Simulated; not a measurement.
# LaBr3: relaxation and properties, part 2 of 3

Aim: for LaBr3, find the equilibrium cell and compute bands, density of states and charges.

DFT PBEsol, scalar-relativistic, plane waves, PAW.

**3. Relaxing cell and atoms**

Input file input.yaml:

```yaml
crystal:
  lattice:
    - [7.9648, 0.0, 0.0]
    - [-3.9824, 6.8977191361, 0.0]
    - [0.0, 0.0, 4.5119]
  atoms:
    - { symbol: La, position: [0.3333333333, 0.6666666667, 0.25] }
    - { symbol: La, position: [0.6666666667, 0.3333333333, 0.75] }
    - { symbol: Br, position: [0.38506, 0.29878, 0.25] }
    - { symbol: Br, position: [0.08628, 0.38506, 0.75] }
    - { symbol: Br, position: [0.70122, 0.08628, 0.25] }
    - { symbol: Br, position: [0.61494, 0.70122, 0.75] }
    - { symbol: Br, position: [0.91372, 0.61494, 0.25] }
    - { symbol: Br, position: [0.29878, 0.91372, 0.75] }
basis:
  ecutwfc: 420
kpoints:
  mp_grid: { grid: [6, 6, 6] }
hamiltonian:
  xc: pbesol
scf:
  occupations: { method: gaussian, width: 0.02 }
output:
  forces: true
  stress: true
  eigenvalues: true
  write_density: true
  write_potential: true
  elf: true
  volumetric_format: npy
relax:
  adjacent_minimum: "off"
  f_tol: 0.005
  max_steps: 80
  cell: { stress_tol: 0.05 }
```

Launch:

```console
$ dft run input.yaml --threads 4 --pin off --max-ram 10240MiB --backend cpu --events-out ev --progress --plain --runs-dir out
```

The log of the run:

```text
Warning: RAYON_NUM_THREADS=4 ignored (pool sized by the plan → 4); use --threads N
Engine: dft, x86_64-unknown-linux-gnu
Pseudopotentials: kind: paw
Pseudopotential: La, paw, valence charge 11, recommended cutoff 420 eV (normal), La.paw
Pseudopotential: Br, paw, valence charge 7, recommended cutoff 420 eV (normal), Br.paw
Functional definition: PBEsol
  exchange = pbesol_x
  correlation = pbesol_c
Crystal: 8 atoms, lattice volume = 247.879 Å³
Basis set: ecut = 420 eV, 4809 PW (Γ), exchange–correlation on 108×108×64 points (8 copies of the dense FFT grid, shifted against one another)
Bands: 40, of which v1, the nominal top of the filled ones, is band 32 counted from 1 (31 counted from 0)
Symmetry: 12 space group operations
Space group: P63/m (ITA 176), of the structure as read, at distance tolerance 6.3e-5 Å
k-points: 32 of 216
Non-local potential: La, projectors of the file, l = 0: 3, l = 1: 2, l = 2: 2, l = 3: 3
Non-local potential: Br, projectors of the file, l = 0: 2, l = 1: 2, l = 2: 2
PAW form: soft (Blöchl's): semilocal exchange-correlation on the pseudo side does not see the compensation charge
PAW frozen core: La, regenerated for the run's functional, and the local potential with it (the file was generated under x = pbe(κ = 0.804, μ = 0.2195149727645171), c = pbe(β = 0.06672455060314922))
PAW frozen core: Br, regenerated for the run's functional, and the local potential with it (the file was generated under x = pbe(κ = 0.804, μ = 0.2195149727645171), c = pbe(β = 0.06672455060314922))
PAW one-centre angular grid: La, 590 points (default); XC on 64 Gauss nodes
PAW one-centre angular grid: Br, 110 points (default); XC on 64 Gauss nodes
Initial density: superposition of atomic densities (neutral atoms: chi_scale 0, normalization atom), corrected by the library's trained network
Initial wavefunctions: pseudopotential atomic-orbital guess
Functional: x = pbesol(κ = 0.804, μ = 0.12345679012345678), c = pbesol(β = 0.046)
SCF iter   1: F=—  HF=-28757.632648 eV  |F-HF|=—  |Δ(HF+E_count)|=         —  Δρ=3.45e-3  dr2=3.10e-2  ethr=1.77e-3  ⟨swp⟩=6.5  Hψ=5448  notcnv=0
preconditioner: auto → Resta (q_TF=auto, 2.177 Å⁻¹)  ε∞=4.5  [insulator: Δε(μ)=3.005 eV  Ē_g=9.808 eV  σ=0.020 eV  W_gap=1.00  n_scr=44 (ndim 8)  ℏωp=18.3 eV  f_vac=0.070  D(μ)=0.00/eV (n_scr^D=0)  ε∞_Penn≈4.5]
SCF iter   2: F=—  HF=-28757.635165 eV  |F-HF|=—  |Δ(HF+E_count)|=   2.52e-3  Δρ=1.80e-3  dr2=6.01e-3  ethr=4.85e-5  ⟨swp⟩=3.2  Hψ=2819  notcnv=0
SCF iter   3: F=—  HF=-28757.638405 eV  |F-HF|=—  |Δ(HF+E_count)|=   3.24e-3  Δρ=3.83e-4  dr2=2.78e-4  ethr=9.38e-6  ⟨swp⟩=2.4  Hψ=2531  notcnv=0
SCF iter   4: F=—  HF=-28757.638683 eV  |F-HF|=—  |Δ(HF+E_count)|=   2.78e-4  Δρ=7.95e-5  dr2=1.74e-5  ethr=4.34e-7  ⟨swp⟩=2.2  Hψ=2291  notcnv=0
SCF iter   5: F=—  HF=-28757.638876 eV  |F-HF|=—  |Δ(HF+E_count)|=   1.93e-4  Δρ=1.60e-5  dr2=9.46e-7  ethr=2.72e-8  ⟨swp⟩=2.0  Hψ=1956  notcnv=0
SCF iter   6: F=-28757.638877 eV  HF=-28757.638877 eV  |F-HF|=1.08e-7  |Δ(HF+E_count)|=   1.29e-6  Δρ=3.53e-6  dr2=6.02e-8  ethr=1.56e-10  ⟨swp⟩=12.9  Hψ=11197  notcnv=0
SCF 1 converged in 6 iterations: F = -28757.638877 eV  dr2 = 6.02e-8
relax step   1: F+E_penalty+E_count = -28757.63887745 eV  Δ(F+E_penalty+E_count) = +0.000e0 eV  max|allowed force component| = 1.203e-1 eV/Å  Δτ_max = 0.0000 Å  P = -1.225 GPa  Ω = 247.879 Å³  (6 SCF iters, dr2 threshold 1.00e-7 eV, accepted)
Crystal: 8 atoms, lattice volume = 240.185 Å³
Basis set: ecut = 420 eV, 4689 PW (Γ), exchange–correlation on 108×108×64 points (8 copies of the dense FFT grid, shifted against one another)
Initial density: handed on by an earlier stage of this run
Initial wavefunctions: those handed on with the density
iter 1 solved again at ethr=7.64e-5 eV; its pass at ethr=3.10e-3 eV (dr2=4.89e-2 eV) is discarded
SCF iter   1: F=—  HF=-28757.674045 eV  |F-HF|=—  |Δ(HF+E_count)|=         —  Δρ=2.19e-3  dr2=4.99e-2  ethr=7.64e-5  ⟨swp⟩=1.1  Hψ=7574  notcnv=0
preconditioner: auto → Resta (q_TF=auto, 2.189 Å⁻¹)  ε∞=4.5  [insulator: Δε(μ)=3.008 eV  Ē_g=9.908 eV  σ=0.020 eV  W_gap=1.00  n_scr=44 (ndim 8)  ℏωp=18.6 eV  f_vac=0.068  D(μ)=0.00/eV (n_scr^D=0)  ε∞_Penn≈4.5]
SCF iter   2: F=—  HF=-28757.661694 eV  |F-HF|=—  |Δ(HF+E_count)|=   1.24e-2  Δρ=8.57e-4  dr2=5.27e-3  ethr=7.64e-5  ⟨swp⟩=4.1  Hψ=2506  notcnv=0
SCF iter   3: F=—  HF=-28757.660232 eV  |F-HF|=—  |Δ(HF+E_count)|=   1.46e-3  Δρ=3.70e-4  dr2=7.54e-4  ethr=8.24e-6  ⟨swp⟩=3.2  Hψ=2164  notcnv=0
SCF iter   4: F=—  HF=-28757.660230 eV  |F-HF|=—  |Δ(HF+E_count)|=   1.92e-6  Δρ=8.16e-5  dr2=2.99e-5  ethr=1.18e-6  ⟨swp⟩=2.2  Hψ=2273  notcnv=0
SCF iter   5: F=—  HF=-28757.660253 eV  |F-HF|=—  |Δ(HF+E_count)|=   2.34e-5  Δρ=2.62e-5  dr2=3.99e-6  ethr=4.66e-8  ⟨swp⟩=2.2  Hψ=2034  notcnv=0
SCF iter   6: F=-28757.660259 eV  HF=-28757.660258 eV  |F-HF|=1.09e-6  |Δ(HF+E_count)|=   4.49e-6  Δρ=9.51e-6  dr2=5.10e-7  ethr=1.25e-9  ⟨swp⟩=15.3  Hψ=12241  notcnv=0
SCF 2 converged in 6 iterations: F = -28757.660259 eV  dr2 = 5.10e-7
relax step   2: F+E_penalty+E_count = -28757.66025899 eV  Δ(F+E_penalty+E_count) = -2.138e-2 eV  max|allowed force component| = 8.448e-2 eV/Å  Δτ_max = 0.0200 Å  P = +0.574 GPa  Ω = 240.185 Å³  energy of the carried Pulay correction = +6.841e-4 eV  (6 SCF iters, dr2 threshold 8.00e-7 eV, accepted)
Crystal: 8 atoms, lattice volume = 242.238 Å³
Basis set: ecut = 420 eV, 4737 PW (Γ), exchange–correlation on 108×108×64 points (8 copies of the dense FFT grid, shifted against one another)
iter 1 solved again at ethr=5.51e-6 eV; its pass at ethr=3.10e-3 eV (dr2=3.53e-3 eV) is discarded
SCF iter   1: F=—  HF=-28757.667190 eV  |F-HF|=—  |Δ(HF+E_count)|=         —  Δρ=6.49e-4  dr2=3.72e-3  ethr=5.51e-6  ⟨swp⟩=2.0  Hψ=7324  notcnv=0
preconditioner: auto → Resta (q_TF=auto, 2.185 Å⁻¹)  ε∞=4.4  [insulator: Δε(μ)=3.186 eV  Ē_g=10.023 eV  σ=0.020 eV  W_gap=1.00  n_scr=44 (ndim 8)  ℏωp=18.5 eV  f_vac=0.068  D(μ)=0.00/eV (n_scr^D=0)  ε∞_Penn≈4.4]
SCF iter   2: F=—  HF=-28757.666262 eV  |F-HF|=—  |Δ(HF+E_count)|=   9.28e-4  Δρ=2.69e-4  dr2=4.04e-4  ethr=5.51e-6  ⟨swp⟩=3.0  Hψ=2314  notcnv=0
SCF iter   3: F=—  HF=-28757.666328 eV  |F-HF|=—  |Δ(HF+E_count)|=   6.60e-5  Δρ=1.13e-4  dr2=4.98e-5  ethr=6.32e-7  ⟨swp⟩=2.1  Hψ=1835  notcnv=0
SCF iter   4: F=—  HF=-28757.666318 eV  |F-HF|=—  |Δ(HF+E_count)|=   1.02e-5  Δρ=1.75e-5  dr2=1.10e-6  ethr=7.78e-8  ⟨swp⟩=2.0  Hψ=1867  notcnv=0
SCF iter   5: F=-28757.666319 eV  HF=-28757.666319 eV  |F-HF|=1.01e-7  |Δ(HF+E_count)|=   9.96e-7  Δρ=4.89e-6  dr2=7.51e-8  ethr=1.25e-9  ⟨swp⟩=15.0  Hψ=11963  notcnv=0
SCF 3 converged in 5 iterations: F = -28757.666319 eV  dr2 = 7.51e-8
relax step   3: F+E_penalty+E_count = -28757.66631876 eV  Δ(F+E_penalty+E_count) = -6.060e-3 eV  max|allowed force component| = 2.661e-3 eV/Å  Δτ_max = 0.0109 Å  P = -0.032 GPa  Ω = 242.238 Å³  energy of the carried Pulay correction = +4.994e-4 eV  (5 SCF iters, dr2 threshold 8.00e-7 eV, accepted)
Crystal: 8 atoms, lattice volume = 242.033 Å³
iter 1 solved again at ethr=8.32e-8 eV; its pass at ethr=3.10e-3 eV (dr2=5.33e-5 eV) is discarded
SCF iter   1: F=—  HF=-28757.666237 eV  |F-HF|=—  |Δ(HF+E_count)|=         —  Δρ=7.01e-5  dr2=5.33e-5  ethr=8.32e-8  ⟨swp⟩=3.2  Hψ=8125  notcnv=0
preconditioner: auto → Resta (q_TF=auto, 2.186 Å⁻¹)  ε∞=4.4  [insulator: Δε(μ)=3.137 eV  Ē_g=9.981 eV  σ=0.020 eV  W_gap=1.00  n_scr=44 (ndim 8)  ℏωp=18.5 eV  f_vac=0.068  D(μ)=0.00/eV (n_scr^D=0)  ε∞_Penn≈4.4]
SCF iter   2: F=—  HF=-28757.666216 eV  |F-HF|=—  |Δ(HF+E_count)|=   2.12e-5  Δρ=3.00e-5  dr2=7.20e-6  ethr=8.32e-8  ⟨swp⟩=2.0  Hψ=1837  notcnv=0
SCF iter   3: F=—  HF=-28757.666394 eV  |F-HF|=—  |Δ(HF+E_count)|=   1.79e-4  Δρ=9.91e-6  dr2=6.09e-7  ethr=1.12e-8  ⟨swp⟩=2.0  Hψ=1856  notcnv=0
SCF iter   4: F=—  HF=-28757.666394 eV  |F-HF|=—  |Δ(HF+E_count)|=   1.33e-7  Δρ=2.72e-6  dr2=4.81e-8  ethr=9.52e-10  ⟨swp⟩=2.0  Hψ=1845  notcnv=0
SCF iter   5: F=-28757.666394 eV  HF=-28757.666394 eV  |F-HF|=8.17e-9  |Δ(HF+E_count)|=   1.97e-8  Δρ=8.79e-7  dr2=4.32e-9  ethr=1.55e-11  ⟨swp⟩=10.0  Hψ=9277  notcnv=0
SCF 4 converged in 5 iterations: F = -28757.666394 eV  dr2 = 4.32e-9
relax step   4: F+E_penalty+E_count = -28757.66639438 eV  Δ(F+E_penalty+E_count) = -7.562e-5 eV  max|allowed force component| = 1.783e-3 eV/Å  Δτ_max = 0.0010 Å  P = -0.004 GPa  Ω = 242.033 Å³  energy of the carried Pulay correction = +5.178e-4 eV  (5 SCF iters, dr2 threshold 9.94e-9 eV, accepted)
Basis set: ecut = 420 eV, 4737 PW (Γ), exchange–correlation on 108×108×60 points (8 copies of the dense FFT grid, shifted against one another)
Initial wavefunctions: pseudopotential atomic-orbital guess (no wavefunctions were taken with the density)
iter 1 solved again at ethr=3.74e-7 eV; its pass at ethr=3.10e-3 eV (dr2=2.39e-4 eV) is discarded
SCF iter   1: F=—  HF=-28757.665782 eV  |F-HF|=—  |Δ(HF+E_count)|=         —  Δρ=1.73e-5  dr2=1.02e-7  ethr=3.74e-7  ⟨swp⟩=5.1  Hψ=10281  notcnv=0
eigensolver tolerance schedule: the retry pair's looser diagonalisation over-reported the residual by 2350.32 of it (diagonalisation noise at 0.40 of the residual, at the tolerance the schedule requests for it); recorded, not acted on — ethr = c·dr2/N_el stays at c = 1.0e-1
preconditioner: auto → Resta (q_TF=auto, 2.186 Å⁻¹)  ε∞=4.4  [insulator: Δε(μ)=3.141 eV  Ē_g=9.984 eV  σ=0.020 eV  W_gap=1.00  n_scr=44 (ndim 8)  ℏωp=18.5 eV  f_vac=0.068  D(μ)=0.00/eV (n_scr^D=0)  ε∞_Penn≈4.4]
SCF iter   2: F=—  HF=-28757.665856 eV  |F-HF|=—  |Δ(HF+E_count)|=   7.37e-5  Δρ=8.78e-6  dr2=2.94e-8  ethr=1.59e-10  ⟨swp⟩=3.8  Hψ=3275  notcnv=0
SCF iter   3: F=—  HF=-28757.665856 eV  |F-HF|=—  |Δ(HF+E_count)|=   1.03e-7  Δρ=1.29e-6  dr2=4.36e-9  ethr=4.59e-11  ⟨swp⟩=2.0  Hψ=2048  notcnv=0
SCF iter   4: F=—  HF=-28757.665856 eV  |F-HF|=—  |Δ(HF+E_count)|=  1.78e-10  Δρ=4.48e-7  dr2=6.89e-10  ethr=6.81e-12  ⟨swp⟩=2.1  Hψ=1829  notcnv=0
SCF iter   5: F=—  HF=-28757.665856 eV  |F-HF|=—  |Δ(HF+E_count)|=  4.87e-10  Δρ=1.02e-7  dr2=9.56e-11  ethr=1.08e-12  ⟨swp⟩=2.0  Hψ=1963  notcnv=0
SCF iter   6: F=-28757.665856 eV  HF=-28757.665856 eV  |F-HF|=1.09e-11  |Δ(HF+E_count)|=  2.44e-10  Δρ=1.05e-7  dr2=2.34e-11  ethr=1.00e-12  ⟨swp⟩=7.1  Hψ=6850  notcnv=0
SCF 5 converged in 6 iterations: F = -28757.665856 eV  dr2 = 2.34e-11
relax step   5: F+E_penalty+E_count = -28757.66585594 eV  Δ(F+E_penalty+E_count) = +5.384e-4 eV  max|allowed force component| = 1.787e-3 eV/Å  Δτ_max = 0.0000 Å  P = -0.003 GPa  Ω = 242.033 Å³  stress off target by 1.94e-2 GPa  SCF on the basis re-selected at this cell (its energy is not comparable with the rows above)  (6 SCF iters)
basis re-selected at this cell: Δ(F+E_penalty+E_count) = +5.384e-4 eV, ΔP = +0.001 GPa vs the last step (what re-selecting the basis moved, of the pressure what is left beyond the Pulay correction that the steps carried, after the strain that the cell walked since its last selection, with what the two solves' SCF thresholds leave and, on support functions, any second-order correction that the steps lacked; it is no measure of the basis error at this ecutwfc). The dense FFT grid was sized anew with the basis: this SCF ran on 54×54×30 points, the steps before it on 54×54×32, so part of this shift can come from that change (see relax.cell in the input reference). This SCF's stress stands 1.94e-2 GPa from its target on what of the cell is left free (relax.cell.stress_tol is 5.00e-2 GPa) and its largest allowed force component is 1.79e-3 eV/Å (relax.f_tol is 5.00e-3 eV/Å): within both
SCF converged after 6 iterations
Free energy (F): -28757.665856 eV
Harris-Foulkes:  -28757.665856 eV  (|F-HF|=1.09e-11)
Internal energy: -28757.665856 eV  (E = F + TS)
E sigma→0 (E₀):  -28757.665856 eV
Fermi energy:    6.343058 eV
--- Per-component energies (eV) ---
  E_band       = -221.879567
  E_kinetic    = 1184.403749
  E_local      = -2355.745200  (includes V_loc(G=0)·N_el)
  E_nonlocal   = 620.171331
  E_hartree    = 725.826917
  E_xc         = -1847.795628
  E_vxc        = -920.011489  (∫ρ·V_xc dr)
  E_paw        = -23876.194853  (= ΣΔE_a)
  E_vpaw       = -202.351710  (= ΣTr[D̂ρ^β])
  E_aug_tail   = -0.000002  (compensation charges beyond the density's cutoff)
  E_ewald      = -3209.224810
  E_core_change = 0.892641  (= ΣΔE_core)
  E_smearing   = -0.000000  (= −TS)
  E_closure    = 0.000000  (closes the sum)
  Σ components = -28757.665856   (vs F -28757.665856, Δ=0.00e0)
--- Forces (eV/Å), atoms counted from 1 ---
  atom   1  La    -0.00000000    -0.00000000     0.00000000
  atom   2  La     0.00000000     0.00000000    -0.00000000
  atom   3  Br     0.00063397    -0.00169731    -0.00000000
  atom   4  Br     0.00178690    -0.00029962     0.00000000
  atom   5  Br     0.00115293     0.00139769     0.00000000
  atom   6  Br    -0.00063397     0.00169731     0.00000000
  atom   7  Br    -0.00178690     0.00029962    -0.00000000
  atom   8  Br    -0.00115293    -0.00139769    -0.00000000
  max |Σ_I F_I| component: 1.95e-18 eV/Å
--- Stress (GPa, compression-positive) ---
        0.005645       0.000000      -0.000000
       -0.000000       0.005645       0.000000
       -0.000000       0.000000      -0.019421
  P = ⅓ Tr σ = -0.0027 GPa (-0.027 kbar)
--- Band table (eV; the first three rows and the last of 32) ---
  k-point 0: bands = ["-26.5974", "-26.5899", "-10.7462", "-10.7462", "-10.4633", "-10.4633", "-10.2571", "-10.2239", "-9.2664", "-8.3563", "-8.3389", "-8.3389", "-8.0354", "-8.0354", "1.4019", "1.7177", "2.0793", "2.0793", "2.6343", "2.7040", "2.7040", "2.9089", "2.9089", "3.0604", "3.0604", "3.2104", "3.7463", "3.7463", "4.1506", "4.6850", "4.7726", "4.7726", "7.9158", "8.0110", "8.0110", "8.0312", "8.1028", "8.1344", "8.1344", "8.1548"]
  k-point 1: bands = ["-26.5941", "-26.5875", "-10.6851", "-10.6851", "-10.4679", "-10.4388", "-10.4285", "-10.4285", "-8.9658", "-8.3896", "-8.3896", "-8.2169", "-8.1167", "-8.1167", "1.4665", "1.9379", "2.0778", "2.0778", "2.1149", "2.1149", "2.6766", "2.9653", "2.9653", "3.2249", "3.5759", "3.5759", "3.8229", "3.8229", "4.1137", "4.2241", "4.5758", "4.5758", "7.9216", "8.0001", "8.0483", "8.0483", "8.0971", "8.0971", "8.1056", "8.1414"]
  k-point 2: bands = ["-26.5870", "-26.5833", "-10.7793", "-10.7407", "-10.5355", "-10.5355", "-10.3706", "-10.3706", "-8.4884", "-8.4796", "-8.4796", "-8.3070", "-8.3070", "-8.0561", "1.6747", "1.7745", "1.7745", "1.9717", "1.9717", "2.4253", "2.8774", "2.9831", "2.9960", "2.9960", "3.6520", "3.7754", "3.7754", "3.9256", "3.9588", "3.9588", "4.3074", "4.3074", "7.9135", "7.9376", "8.0861", "8.0861", "8.1047", "8.1047", "8.1107", "8.1259"]
  k-point 31: bands = ["-26.5823", "-26.5823", "-10.9329", "-10.9329", "-10.4038", "-10.4038", "-10.3155", "-10.3155", "-8.5967", "-8.5967", "-8.4682", "-8.4682", "-8.0240", "-8.0240", "1.3828", "1.3828", "1.7750", "1.7750", "2.1617", "2.1617", "3.0784", "3.0784", "3.1458", "3.1458", "3.4807", "3.4807", "3.8288", "3.8288", "4.3628", "4.3628", "4.3697", "4.3697", "7.9809", "7.9809", "8.0546", "8.0546", "8.0866", "8.0866", "8.1054", "8.1054"]
--- Relaxed structure (4 steps of the walk, 4 accepted, 1 SCFs on fresh bases) ---
  F+E_penalty+E_count = -28757.66585594 eV   max|allowed force component| = 1.787e-3 eV/Å   (the final SCF, on the basis selected at the relaxed cell)
  cell:  # Å, volume = 242.0327 Å³
    - [7.921250583579522, 3.662990845430607e-20, -3.2559231688310276e-34]
    - [-3.960625291789761, 6.860004235122176, -4.66821422940756e-18]
    - [-1.8444153959181103e-34, -3.053547899839594e-18, 4.454058130847785]
  atoms:
    - { symbol: La, position: [0.3333333333333333, 0.6666666666666667, 0.25] }
    - { symbol: La, position: [0.6666666666666667, 0.3333333333333333, 0.75] }
    - { symbol: Br, position: [0.38583458077159993, 0.3000320843857435, 0.25] }
    - { symbol: Br, position: [0.08580249638585641, 0.38583458077159993, 0.75] }
    - { symbol: Br, position: [0.6999679156142563, 0.08580249638585641, 0.25] }
    - { symbol: Br, position: [0.6141654192284001, 0.6999679156142564, 0.75] }
    - { symbol: Br, position: [0.9141975036141434, 0.6141654192284, 0.25] }
    - { symbol: Br, position: [0.30003208438574347, 0.9141975036141434, 0.75] }
```

It took 69 s on 4 threads of Intel Xeon at 2.50GHz (Skylake/Cascade Lake), shared host; peak memory 0.81 GiB.

Step by step:

```
step  energy from step 1 (eV/cell)  largest force component (eV/Å)  pressure (GPa)  volume (Å³)
   1                        0.0000                          0.1203           -1.22       247.88
   2                       -0.0214                          0.0845            0.57       240.19
   3                       -0.0274                          0.0027           -0.03       242.24
   4                       -0.0275                          0.0018            0.00       242.03
   5                       -0.0270                          0.0018            0.00       242.03
```

Step 1 is the start. Step 5 repeats the geometry before it on a plane-wave basis chosen anew for that cell, so its energy need not be comparable with the rows above.

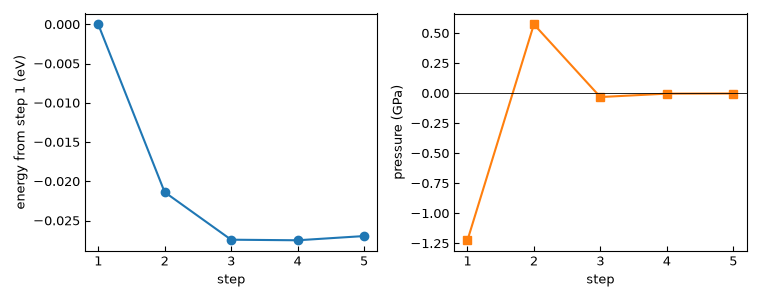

Energy and pressure along the relaxation.

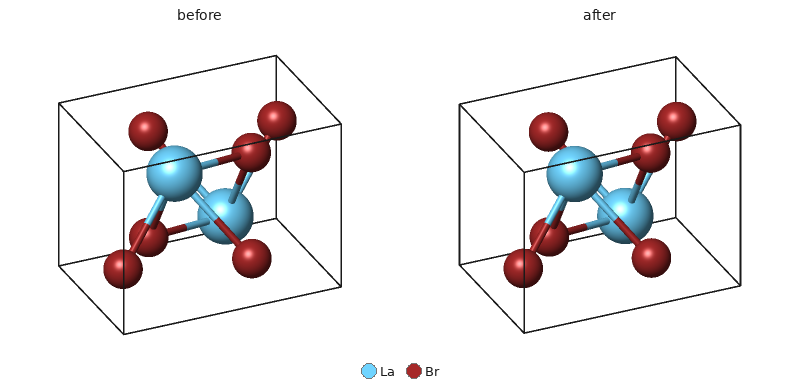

The structure before (left) and after (right) the relaxation, drawn at the same scale. The change is too small to see at this scale.

|  | before | after | change |
| --- | --- | --- | --- |
| a (Å) | 7.965 | 7.921 | -0.5 % |
| b (Å) | 7.965 | 7.921 | -0.5 % |
| c (Å) | 4.512 | 4.454 | -1.3 % |
| volume (Å³/atom) | 30.98 | 30.25 | -2.4 % |
| shortest distance (Å) | 3.095 | 3.064 | -1.0 % |
| space group (0.01 Å) | P6_3/m | P6_3/m | same |

The run keeps the 12 symmetry operations of the start, so it could not have lowered the symmetry.

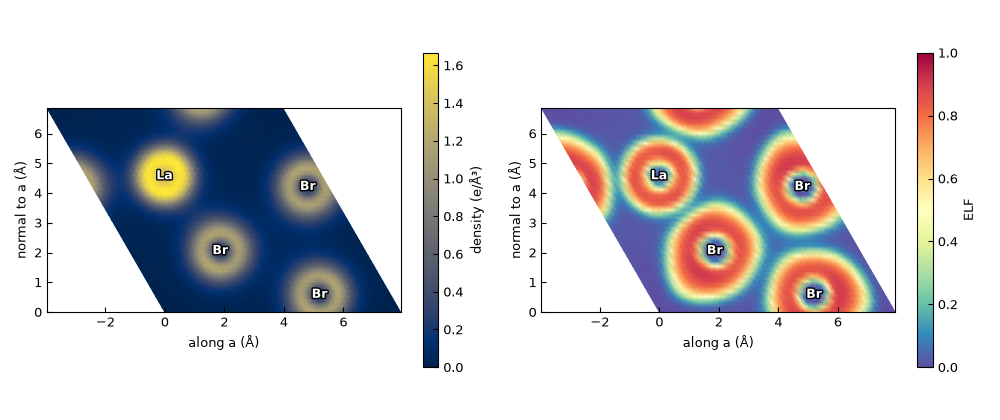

Density (left) and ELF (right) in a lattice plane of the grid's cell (edges 7.92 and 7.92 Å, at 0.250 of the third edge), which holds La and Br. Only atoms in the plane are labelled. Both are smooth fields of the valence electrons: close to the nuclei they are not physical.

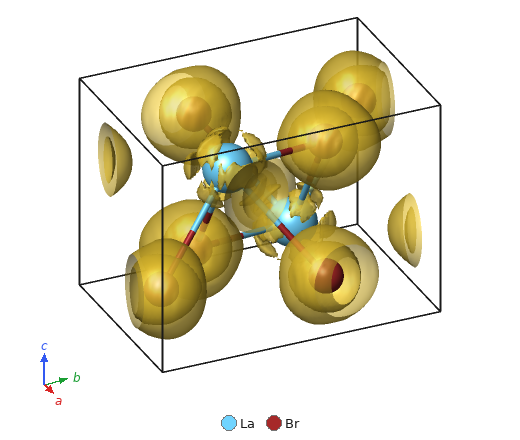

Surface of ELF = 0.85, drawn in one cell.

The highest ELF values outside the cores: 0.91 in the shell around Br, 0.8 Å from Br.

[end of part 2 of 3]
